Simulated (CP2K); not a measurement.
# C4H4O (furan) at MP2/def2-SVP

Aim: the energy change on altering one bond length of C4H4O (furan) at MP2/def2-SVP, from 2 runs. 

The results are computed with CP2K 2026.2.

**Experimental background.**

Furan is a planar aromatic ring of four carbon atoms and one oxygen, with C₂ᵥ symmetry. The atoms are numbered from oxygen, so that C2 and C5 are the α carbons and C3 and C4 the β carbons.

A compiled substitution structure from microwave spectroscopy has C–O bonds of 1.362 Å, C2–C3 bonds of 1.361 Å, a C3–C4 bond of 1.431 Å and a C–O–C angle of 106.6° [6]. Substitution lengths contain residual vibrational effects and can differ from equilibrium ones by a few thousandths of an ångström. The C3–C4 bond is clearly the longest in the ring, but the 0.001 Å between C–O and C2–C3 does not settle their order at equilibrium. The electric dipole moment is given in a reference work as 0.66 D [5].

The first ionisation energy is listed in reference works as 8.88 eV [2] and 8.883 eV [3], which are the same to within rounding. A compiled O 1s binding energy from X-ray photoelectron spectroscopy is 539.4 ± 0.2 eV [4].

At the carbon K-edge, the static X-ray absorption spectrum of un-pumped furan gas, taken in transmission with an attosecond high-harmonic source, has a double peak at about 285.6 and 286.5 eV [7]. The two peaks are assigned to C 1s → π* transitions of the two inequivalent kinds of carbon [7]. They are excitation energies, to be compared with core-excited states and not with C 1s ionisation energies. Their separation is about 0.9 eV.

Positrons bind to the molecule with an energy of 52 ± 5 meV, derived from the shift of the C–H stretch resonance in the energy-resolved annihilation spectrum of the gas [1].

Sources

[1] "Positron annihilation and binding in aromatic and other ring molecules" (2023, arXiv:2312.02779)
[2] a printed reference work, on atmospheric pressure photoionization in mass spectrometry
[3] a printed reference work, on ionisation energies and formation enthalpies of molecules
[4] a printed reference work, on core-level binding energies of small gas molecules
[5] a printed reference work, on electric dipole moments of carbon-containing molecules
[6] a printed reference work, on microwave structures of aromatic five-membered ring molecules
[7] "Non-Adiabatic Electronic and Vibrational Ring-Opening Dynamics resolved with Attosecond Core-Level Spectroscopy" (2022, arXiv:2209.04330)

The runs below aren't set against these values.

### Step 1. Starting point

C4H4O has 9 atoms, charge 0, and is taken as a singlet. As SMILES, `c1ccoc1`. Geometry: relaxed at PBE0-D4/def2-TZVP.

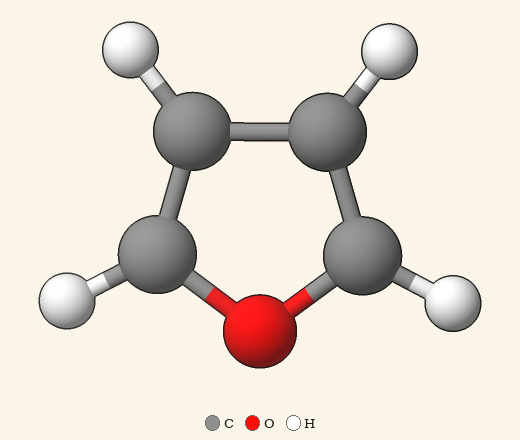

Viewed from a chosen angle; carbon grey, oxygen red, hydrogen white.

### Step 2. A single-point energy at MP2/def2-SVP

File molecule.inp:

```
&GLOBAL
    PROJECT molecule
    RUN_TYPE ENERGY
    PRINT_LEVEL MEDIUM
&END GLOBAL
&FORCE_EVAL
    METHOD Quickstep
    &DFT
        BASIS_SET_FILE_NAME ./def2_svp.basis
        POTENTIAL_FILE_NAME POTENTIAL
        CHARGE 0
        MULTIPLICITY 1
        &QS
            METHOD GAPW
            EPS_DEFAULT 1.0E-10
        &END QS
        &MGRID
            CUTOFF 280
            REL_CUTOFF 50
            NGRIDS 4
        &END MGRID
        &POISSON
            PERIODIC NONE
            POISSON_SOLVER MULTIPOLE
        &END POISSON
        &SCF
            SCF_GUESS ATOMIC
            EPS_SCF 1.0E-07
            MAX_SCF 100
            ADDED_MOS 10
            &DIAGONALIZATION
                ALGORITHM STANDARD
            &END DIAGONALIZATION
            &MIXING
                METHOD DIRECT_P_MIXING
                ALPHA 0.4
            &END MIXING
        &END SCF
        &XC
            &XC_FUNCTIONAL NONE
            &END XC_FUNCTIONAL
            &HF
                FRACTION 1
                &SCREENING
                    EPS_SCHWARZ 1.0E-10
                    SCREEN_ON_INITIAL_P F
                &END SCREENING
                &INTERACTION_POTENTIAL
                    POTENTIAL_TYPE COULOMB
                &END INTERACTION_POTENTIAL
                &MEMORY
                    MAX_MEMORY 1050
                &END MEMORY
            &END HF
            &WF_CORRELATION
                &MP2
                    METHOD DIRECT_CANONICAL
                &END MP2
                MEMORY 900
            &END WF_CORRELATION
        &END XC
        &PRINT
            &MOMENTS
                PERIODIC F
                REFERENCE COM
                MAX_MOMENT 1
            &END MOMENTS
            &MO ON
                ENERGIES T
                OCCUPATION_NUMBERS T
                NDIGITS 6
                &EACH
                    QS_SCF 0
                &END EACH
                ADD_LAST NUMERIC
            &END MO
            &LOWDIN ON
            &END LOWDIN
            &HIRSHFELD OFF
            &END HIRSHFELD
            &MO_MOLDEN ON
                NDIGITS 8
            &END MO_MOLDEN
        &END PRINT
    &END DFT
    &SUBSYS
        &CELL
            ABC [angstrom] 10.2 11.3 9.4
            PERIODIC NONE
        &END CELL
        &COORD
            C      0.281100     0.977400    -0.084000
            C      0.817600    -0.248800    -0.579600
            C     -0.000500    -1.224800    -0.122600
            O     -1.001000    -0.697400     0.616400
            C     -0.817300     0.641100     0.630900
            H      0.663600     1.973100    -0.240900
            H      1.694300    -0.382300    -1.192800
            H     -0.006600    -2.296600    -0.230700
            H     -1.542600     1.212000     1.186300
        &END COORD
        &TOPOLOGY
            &CENTER_COORDINATES
            &END CENTER_COORDINATES
        &END TOPOLOGY
        &KIND C
            BASIS_SET def2-SVP
            POTENTIAL ALL
            LEBEDEV_GRID 194
            RADIAL_GRID 100
        &END KIND
        &KIND O
            BASIS_SET def2-SVP
            POTENTIAL ALL
            LEBEDEV_GRID 194
            RADIAL_GRID 100
        &END KIND
        &KIND H
            BASIS_SET def2-SVP
            POTENTIAL ALL
            LEBEDEV_GRID 194
            RADIAL_GRID 100
        &END KIND
    &END SUBSYS
&END FORCE_EVAL
```

The run is started by

```bash
$ OMP_NUM_THREADS=1 cp2k.psmp molecule.inp > molecule.out
```

Log:

```text
CP2K| version string:                                       CP2K version 2026.2
[...]
 GLOBAL| Method name                                                        CP2K
[...]
 GLOBAL| Run type                                                         ENERGY
[...]
 DFT| Spin restricted Kohn-Sham (RKS) calculation                            RKS
 DFT| Multiplicity                                                             1
[...]
 DFT| Charge                                                                   0
[...]
 QS| Method:                                                                GAPW
[...]
 QS| Density cutoff [a.u.]:                                                140.0
[...]
 QS| Relative density cutoff [a.u.]:                                        25.0
[...]
                             - Atoms:                                          9
[...]
                             - Spherical basis functions:                     90
[...]
 Number of electrons:                                                         36
[...]
     1 P_Mix/Diag. 0.40E+00    2.3     0.32708564      -230.7168255603 -2.31E+02
[...]
    18 DIIS/Diag.  0.16E-06    0.4     0.00000004      -228.4536344218 -8.53E-14
  *** SCF run converged in    18 steps ***
[...]
  Overlap energy of the core charge distribution:               0.00001166849972
  Self energy of the core charge distribution:               -195.00300253955095
  Core Hamiltonian energy:                                    -33.78373652779623
  Hartree energy:                                              71.00125018462967
  Exchange-correlation energy:                                  0.00000000000000
  Hartree-Fock Exchange energy:                               -30.35887717438451
[...]
                     Mulliken Population Analysis
 #  Atom  Element  Kind  Atomic population                           Net charge
       1     C        1          6.113958                             -0.113958
       2     C        1          6.113626                             -0.113626
       3     C        1          5.792256                              0.207744
       4     O        2          8.411662                             -0.411662
       5     C        1          5.792144                              0.207856
       6     H        3          0.948530                              0.051470
       7     H        3          0.947564                              0.052436
       8     H        3          0.940431                              0.059569
       9     H        3          0.939829                              0.060171
 # Total charge                             36.000000                 -0.000000
[...]
  Dipole moment [Debye]
    X=  0.5680383E+00 Y=  0.3881702E+00 Z= -0.3471248E+00  Total=      0.7706097
[...]
 ENERGY| Total FORCE_EVAL ( QS ) energy [hartree]           -229.171514722638079
[...]
```

Run time: 13 s. Hardware: 1 thread of Arm Neoverse V2, shared host; peak memory 0.57 GiB.

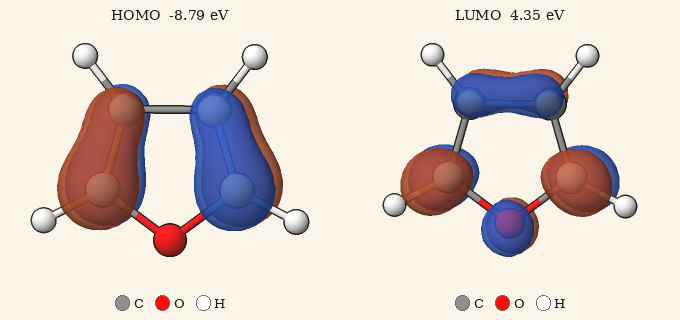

Frontier orbitals of this run, surfaces at ±0.2 Å^-3/2.

### Step 3. The distorted shape

File mol.inp:

```
&GLOBAL
    PROJECT_NAME mol
    RUN_TYPE ENERGY
    PRINT_LEVEL MEDIUM
&END GLOBAL

&FORCE_EVAL
    METHOD QS
    &DFT
        BASIS_SET_FILE_NAME ./def2_svp.basis
        POTENTIAL_FILE_NAME POTENTIAL
        &QS
            METHOD GAPW
            EPS_DEFAULT 1.0E-10
        &END QS
        &MGRID
            CUTOFF 280
            REL_CUTOFF 50
            NGRIDS 4
        &END MGRID
        &POISSON
            PERIODIC NONE
            POISSON_SOLVER MULTIPOLE
        &END POISSON
        &SCF
            SCF_GUESS ATOMIC
            EPS_SCF 1.0E-06
            MAX_SCF 30
            &OT
                MINIMIZER DIIS
                PRECONDITIONER FULL_ALL
            &END OT
            &OUTER_SCF
                EPS_SCF 1.0E-06
                MAX_SCF 5
            &END OUTER_SCF
        &END SCF
        &XC
            &XC_FUNCTIONAL NONE
            &END XC_FUNCTIONAL
            &HF
                FRACTION 1
                &SCREENING
                    EPS_SCHWARZ 1.0E-10
                &END SCREENING
                &MEMORY
                    MAX_MEMORY 1050
                &END MEMORY
            &END HF
            &WF_CORRELATION
                &MP2
                    METHOD DIRECT_CANONICAL
                &END MP2
                MEMORY 900
            &END WF_CORRELATION
        &END XC
        &PRINT
            &MOMENTS
                PERIODIC F
                REFERENCE COM
                MAX_MOMENT 1
            &END MOMENTS
            &MO_CUBES
                NLUMO 1
                NHOMO -1
                WRITE_CUBE F
            &END MO_CUBES
            &LOWDIN ON
            &END LOWDIN
            &HIRSHFELD OFF
            &END HIRSHFELD
            &MO_MOLDEN ON
                NDIGITS 8
                NLUMO 1
            &END MO_MOLDEN
        &END PRINT
    &END DFT
    &SUBSYS
        &CELL
            ABC 10.6 11.3 9.7
            PERIODIC NONE
        &END CELL
        &COORD
            C      0.643772     0.691933    -0.361717
            C      1.180272    -0.534267    -0.857317
            C      0.362172    -1.510267    -0.400317
            O     -0.638328    -0.982867     0.338683
            C     -0.454628     0.355633     0.353183
            H      1.026272     1.687633    -0.518617
            H      2.056972    -0.667767    -1.470517
            H      0.356072    -2.582067    -0.508417
            H     -1.542600     1.212000     1.186300
        &END COORD
        &TOPOLOGY
            &CENTER_COORDINATES
            &END CENTER_COORDINATES
        &END TOPOLOGY
        &KIND C
            BASIS_SET def2-SVP
            POTENTIAL ALL
            LEBEDEV_GRID 194
            RADIAL_GRID 100
        &END KIND
        &KIND O
            BASIS_SET def2-SVP
            POTENTIAL ALL
            LEBEDEV_GRID 194
            RADIAL_GRID 100
        &END KIND
        &KIND H
            BASIS_SET def2-SVP
            POTENTIAL ALL
            LEBEDEV_GRID 194
            RADIAL_GRID 100
        &END KIND
    &END SUBSYS
&END FORCE_EVAL
```

The run is started by

```bash
$ OMP_NUM_THREADS=1 cp2k.psmp mol.inp > mol.out
```

Log, shortened:

```text
CP2K| version string:                                       CP2K version 2026.2
[...]
 GLOBAL| Method name                                                        CP2K
[...]
 GLOBAL| Run type                                                         ENERGY
[...]
 DFT| Spin restricted Kohn-Sham (RKS) calculation                            RKS
 DFT| Multiplicity                                                             1
[...]
 DFT| Charge                                                                   0
[...]
 QS| Method:                                                                GAPW
[...]
 QS| Density cutoff [a.u.]:                                                140.0
[...]
 QS| Relative density cutoff [a.u.]:                                        25.0
[...]
                             - Atoms:                                          9
[...]
                             - Spherical basis functions:                     90
[...]
 Number of electrons:                                                         36
[...]
     1 OT DIIS     0.15E+00    2.3     0.27497498      -214.7090889564 -2.15E+02
[...]
     3 OT DIIS     0.15E+00    0.4     0.00000050      -228.3597464567 -4.69E-10
  *** SCF run converged in     3 steps ***
[...]
  Overlap energy of the core charge distribution:               0.00001045011111
  Self energy of the core charge distribution:               -195.00300253955095
  Core Hamiltonian energy:                                    -34.14140589947996
  Hartree energy:                                              71.31869638781548
  Exchange-correlation energy:                                  0.00000000000000
  Hartree-Fock Exchange energy:                               -30.19498428749077
[...]
 WARNING : did not converge in ot_eigensolver
 number of iterations          299  exceeded maximum
 current gradient / target gradient   2.7149396832302689E-005  /    1.0000000000000001E-005
[...]
                     Mulliken Population Analysis
 #  Atom  Element  Kind  Atomic population                           Net charge
[...]
  Dipole moment [Debye]
    X=  0.6962947E+00 Y=  0.2644248E+00 Z= -0.4489449E+00  Total=      0.8696542
[...]
 HOMO - LUMO gap [eV] :   12.163439
[...]
 ENERGY| Total FORCE_EVAL ( QS ) energy [hartree]           -229.088108953774423
[...]
```

Run time: 22 s. Hardware: 1 thread of Arm Neoverse V2, shared host; peak memory 0.59 GiB.

### Step 4. What came out

Level: MP2/def2-SVP.

```
                                                                quantity          value
                                               first shape: total energy  -229.17151 Eh
    first shape: dipole moment (of the density that the program reports)         0.77 D
                        first shape: HOMO energy (Hartree–Fock orbitals)       -8.79 eV
                        first shape: LUMO energy (Hartree–Fock orbitals)        4.35 eV
                      first shape: HOMO–LUMO gap (Hartree–Fock orbitals)       13.14 eV
                                         first shape: correlation energy     -717.9 mEh
                                           distorted shape: total energy  -229.08811 Eh
distorted shape: dipole moment (of the density that the program reports)         0.87 D
                    distorted shape: HOMO energy (Hartree–Fock orbitals)       -8.90 eV
                    distorted shape: LUMO energy (Hartree–Fock orbitals)        3.26 eV
                  distorted shape: HOMO–LUMO gap (Hartree–Fock orbitals)       12.16 eV
                                     distorted shape: correlation energy     -728.4 mEh
       energy change with the C5–H9 bond stretched from 1.077 to 1.616 Å       2.270 eV
```

**Reading.** With the C5–H9 bond stretched from 1.077 to 1.616 Å the energy rises by 2.27 eV (219 kJ/mol). The first shape isn't relaxed at this level, so the change isn't measured from a minimum.
